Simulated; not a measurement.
# Y: a two-dimensional strain map, part 2 of 2

This session takes Y and sets out to strain the cell in the xy plane and along z independently.

DFT LDA, scalar-relativistic, plane waves, PAW. The steps go on from the part before.

## (14) At p = -0.050, q = 0.025

input.yaml reads:

```yaml
crystal:
  lattice:
    - [3.4689242752, 0.0, 0.0]
    - [-1.7344621376, 3.0041765462, 0.0]
    - [0.0, 0.0, 5.891085]
  atoms:
    - { symbol: "Y", position: [0.3333333333, 0.6666666667, 0.25] }
    - { symbol: "Y", position: [0.6666666667, 0.3333333333, 0.75] }
basis:
  ecutwfc: 420
kpoints:
  mp_grid: { grid: [15, 15, 8] }
hamiltonian:
  xc: lda
scf:
  occupations: { method: gaussian, width: 0.15 }
output:
  forces: true
  stress: true
  eigenvalues: true
```

The program printed, cut to the lines that bear on the results:

```text
Warning: RAYON_NUM_THREADS=1 ignored (pool sized by the plan → 1); use --threads N
[...]
Pseudopotentials: kind: paw
Pseudopotential: Y, paw, valence charge 11, recommended cutoff 420 eV (normal), Y.paw
Functional definition: SPW92
[...]
Crystal: 2 atoms, lattice volume = 61.393 Å³
Basis set: ecut = 420 eV, 1189 PW (Γ)
Bands: 15, of which v1, the nominal top of the filled ones, is band 11 counted from 1 (10 counted from 0)
Symmetry: 24 space group operations
Space group: P63/mmc (ITA 194), of the structure as read, at distance tolerance 3.9e-5 Å
k-points: 135 of 1800
[...]
SCF iter   1: F=—  HF=-7491.079438 eV  |F-HF|=—  |Δ(HF+E_count)|=         —  Δρ=5.02e-3  dr2=4.70e-3  ethr=1.77e-3  ⟨swp⟩=4.5  Hψ=8773  notcnv=0
[...]
SCF iter   6: F=-7491.078587 eV  HF=-7491.078588 eV  |F-HF|=6.29e-8  |Δ(HF+E_count)|=   1.47e-7  Δρ=1.15e-5  dr2=7.83e-8  ethr=4.55e-10  ⟨swp⟩=4.6  Hψ=7684  notcnv=0
[...]
SCF converged after 6 iterations
Free energy (F): -7491.078587 eV
[...]
E sigma→0 (E₀):  -7491.055520 eV
Entropy (-TS):   -0.046135 eV (-23.067 meV/atom)
Fermi energy:    9.889322 eV
[...]
--- Forces (eV/Å), atoms counted from 1 ---
  atom   1  Y      0.00000000    -0.00000000     0.00000000
  atom   2  Y      0.00000000     0.00000000     0.00000000
[...]
--- Stress (GPa, compression-positive) ---
        0.235710      -0.000000       0.000000
       -0.000000       0.235710       0.000000
        0.000000       0.000000      -4.150628
  P = ⅓ Tr σ = -1.2264 GPa (-12.264 kbar)
--- Band table (eV; the first three rows and the last of 135) ---
  k-point 0: bands = ["-32.5052", "-32.4323", "-12.8642", "-12.2588", "-12.2588", "-12.2262", "-12.1859", "-12.1859", "5.1186", "7.7719", "10.5379", "11.3613", "11.7503", "11.7503", "12.2487"]
[...]
```

Run time: 6 s. Hardware: 1 thread of an x86-64 CPU, shared host; peak memory 0.43 GiB.

## (15) Point p = -0.025, q = -0.050

Edit input.yaml of step 14 so:

```diff
@@ -2,5 +2,5 @@
   lattice:
-    - [3.4689242752, 0.0, 0.0]
-    - [-1.7344621376, 3.0041765462, 0.0]
-    - [0.0, 0.0, 5.891085]
+    - [3.5602117562, 0.0, 0.0]
+    - [-1.7801058781, 3.0832338237, 0.0]
+    - [0.0, 0.0, 5.46003]
   atoms:
```

The program printed, cut to the lines that bear on the results:

```text
Warning: RAYON_NUM_THREADS=1 ignored (pool sized by the plan → 1); use --threads N
[...]
[... 3 set-up lines as earlier in the session ...]
[...]
Crystal: 2 atoms, lattice volume = 59.935 Å³
Basis set: ecut = 420 eV, 1141 PW (Γ)
Bands: 15, of which v1, the nominal top of the filled ones, is band 11 counted from 1 (10 counted from 0)
[... 2 set-up lines as earlier in the session ...]
k-points: 135 of 1800
[...]
SCF iter   1: F=—  HF=-7491.134067 eV  |F-HF|=—  |Δ(HF+E_count)|=         —  Δρ=5.24e-3  dr2=4.91e-3  ethr=1.77e-3  ⟨swp⟩=4.5  Hψ=8832  notcnv=0
[...]
SCF iter   6: F=-7491.132840 eV  HF=-7491.132840 eV  |F-HF|=1.09e-8  |Δ(HF+E_count)|=   6.10e-8  Δρ=5.57e-6  dr2=1.56e-8  ethr=4.55e-10  ⟨swp⟩=4.5  Hψ=6750  notcnv=0
the search or the solves at the SCF's close seem to have found levels that the self-consistency loop had missed (the run counts 1). By its estimate they hold under 1e-12 electrons; where the run keeps them, the occupations were computed again with them
[...]
SCF converged after 6 iterations
Free energy (F): -7491.132840 eV
[...]
E sigma→0 (E₀):  -7491.113184 eV
Entropy (-TS):   -0.039311 eV (-19.655 meV/atom)
Fermi energy:    10.144103 eV
[...]
--- Forces (eV/Å), atoms counted from 1 ---
  atom   1  Y     -0.00000000     0.00000000     0.00000000
  atom   2  Y     -0.00000000    -0.00000000     0.00000000
[...]
--- Stress (GPa, compression-positive) ---
       -0.294623       0.000000       0.000000
       -0.000000      -0.294623       0.000000
        0.000000       0.000000       0.581663
  P = ⅓ Tr σ = -0.0025 GPa (-0.025 kbar)
--- Band table (eV; the first three rows and the last of 135) ---
  k-point 0: bands = ["-32.1824", "-32.0615", "-12.6602", "-12.0062", "-12.0062", "-11.8714", "-11.8714", "-11.8077", "5.3784", "8.1654", "11.5701", "11.8840", "11.8840", "12.4353", "12.6070"]
[...]
```

It took 9.1 s on 1 thread of an x86-64 CPU, shared host; peak memory 0.44 GiB.

## (16) p = -0.025, q = 0.000

Edit input.yaml of step 15 so:

```diff
@@ -4,3 +4,3 @@
     - [-1.7801058781, 3.0832338237, 0.0]
-    - [0.0, 0.0, 5.46003]
+    - [0.0, 0.0, 5.7474]
   atoms:
```

The program printed, cut to the lines that bear on the results:

```text
[...]
SCF converged after 6 iterations
Free energy (F): -7491.101872 eV
[...]
E sigma→0 (E₀):  -7491.078764 eV
Entropy (-TS):   -0.046216 eV (-23.108 meV/atom)
Fermi energy:    9.557237 eV
[...]
--- Forces (eV/Å), atoms counted from 1 ---
  atom   1  Y      0.00000000     0.00000000     0.00000000
  atom   2  Y      0.00000000    -0.00000000     0.00000000
[...]
--- Stress (GPa, compression-positive) ---
       -1.562314       0.000000       0.000000
        0.000000      -1.562314       0.000000
        0.000000       0.000000      -3.541496
  P = ⅓ Tr σ = -2.2220 GPa (-22.220 kbar)
--- Band table (eV; the first three rows and the last of 135) ---
  k-point 0: bands = ["-32.8946", "-32.8147", "-13.2587", "-12.7063", "-12.7063", "-12.6175", "-12.6175", "-12.6043", "4.8330", "7.5721", "10.4405", "11.3264", "11.3264", "11.3880", "11.9015"]
[...]
```

It took 5.9 s on 1 thread of an x86-64 CPU, shared host; peak memory 0.44 GiB.

## (17) The scan collected

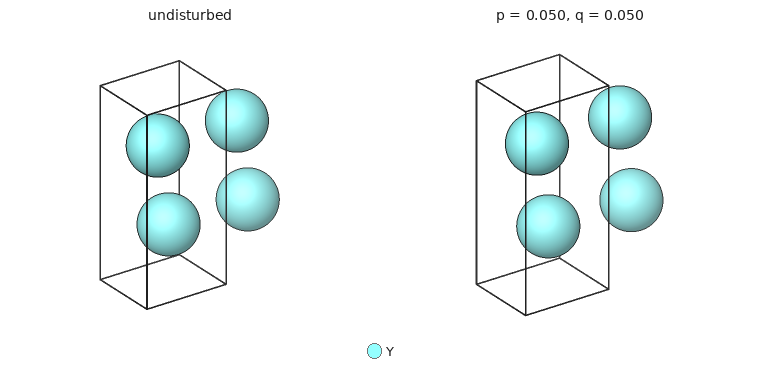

The undisturbed cell and the costliest point of the scan, at one scale, with neighbouring cells.

Energy above the undisturbed cell in meV/atom; points alike by symmetry are filled in, and a dash was not computed:

```csv
p \ q,-0.050,-0.025,0.000,0.025,0.050
-0.050,-32.5,-36.9,-30.9,-15.7,7.4
-0.025,-42.8,–,-27.3,–,–
0.000,-27.4,–,0.0,–,61.6
0.025,–,–,–,–,–
0.050,71.2,–,118.0,–,196.5
```

Pressure in GPa:

| p \ q | -0.050 | -0.025 | 0.000 | 0.025 | 0.050 |
| --- | --- | --- | --- | --- | --- |
| -0.050 | 2.4 | 1.1 | -0.2 | -1.2 | -2.1 |
| -0.025 | 0.0 | – | -2.2 | – | – |
| 0.000 | -2.1 | – | -4.0 | – | -5.4 |
| 0.025 | – | – | – | – | – |
| 0.050 | -5.3 | – | -6.6 | – | -7.6 |

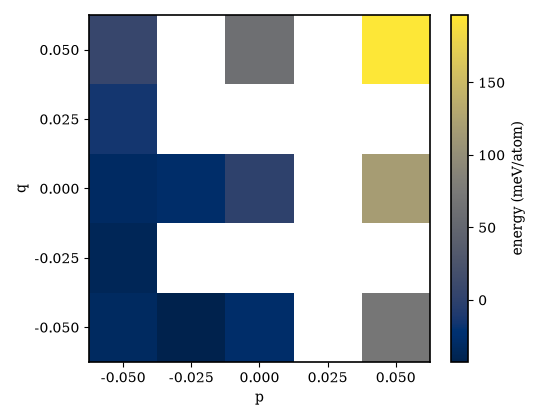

The energy map; blank cells were not computed.

## (18) What came out

This closing draws on all 2 parts.

```
                         quantity                                      value
                    highest point  196.5 meV/atom at (p, q) = (0.050, 0.050)
lowest point away from the origin         -42.8 meV/atom at (-0.025, -0.050)
```

In words: Of the points run, the lowest is (-0.025, -0.050), 42.8 meV/atom below the undisturbed cell, which was taken as given and not relaxed at this level. At |p| = |q| = 0.050, points where p and q have the same sign cost 82.0 meV/atom on average, those of opposite sign 39.3: stretching in the plane is cheaper with a contraction along z.
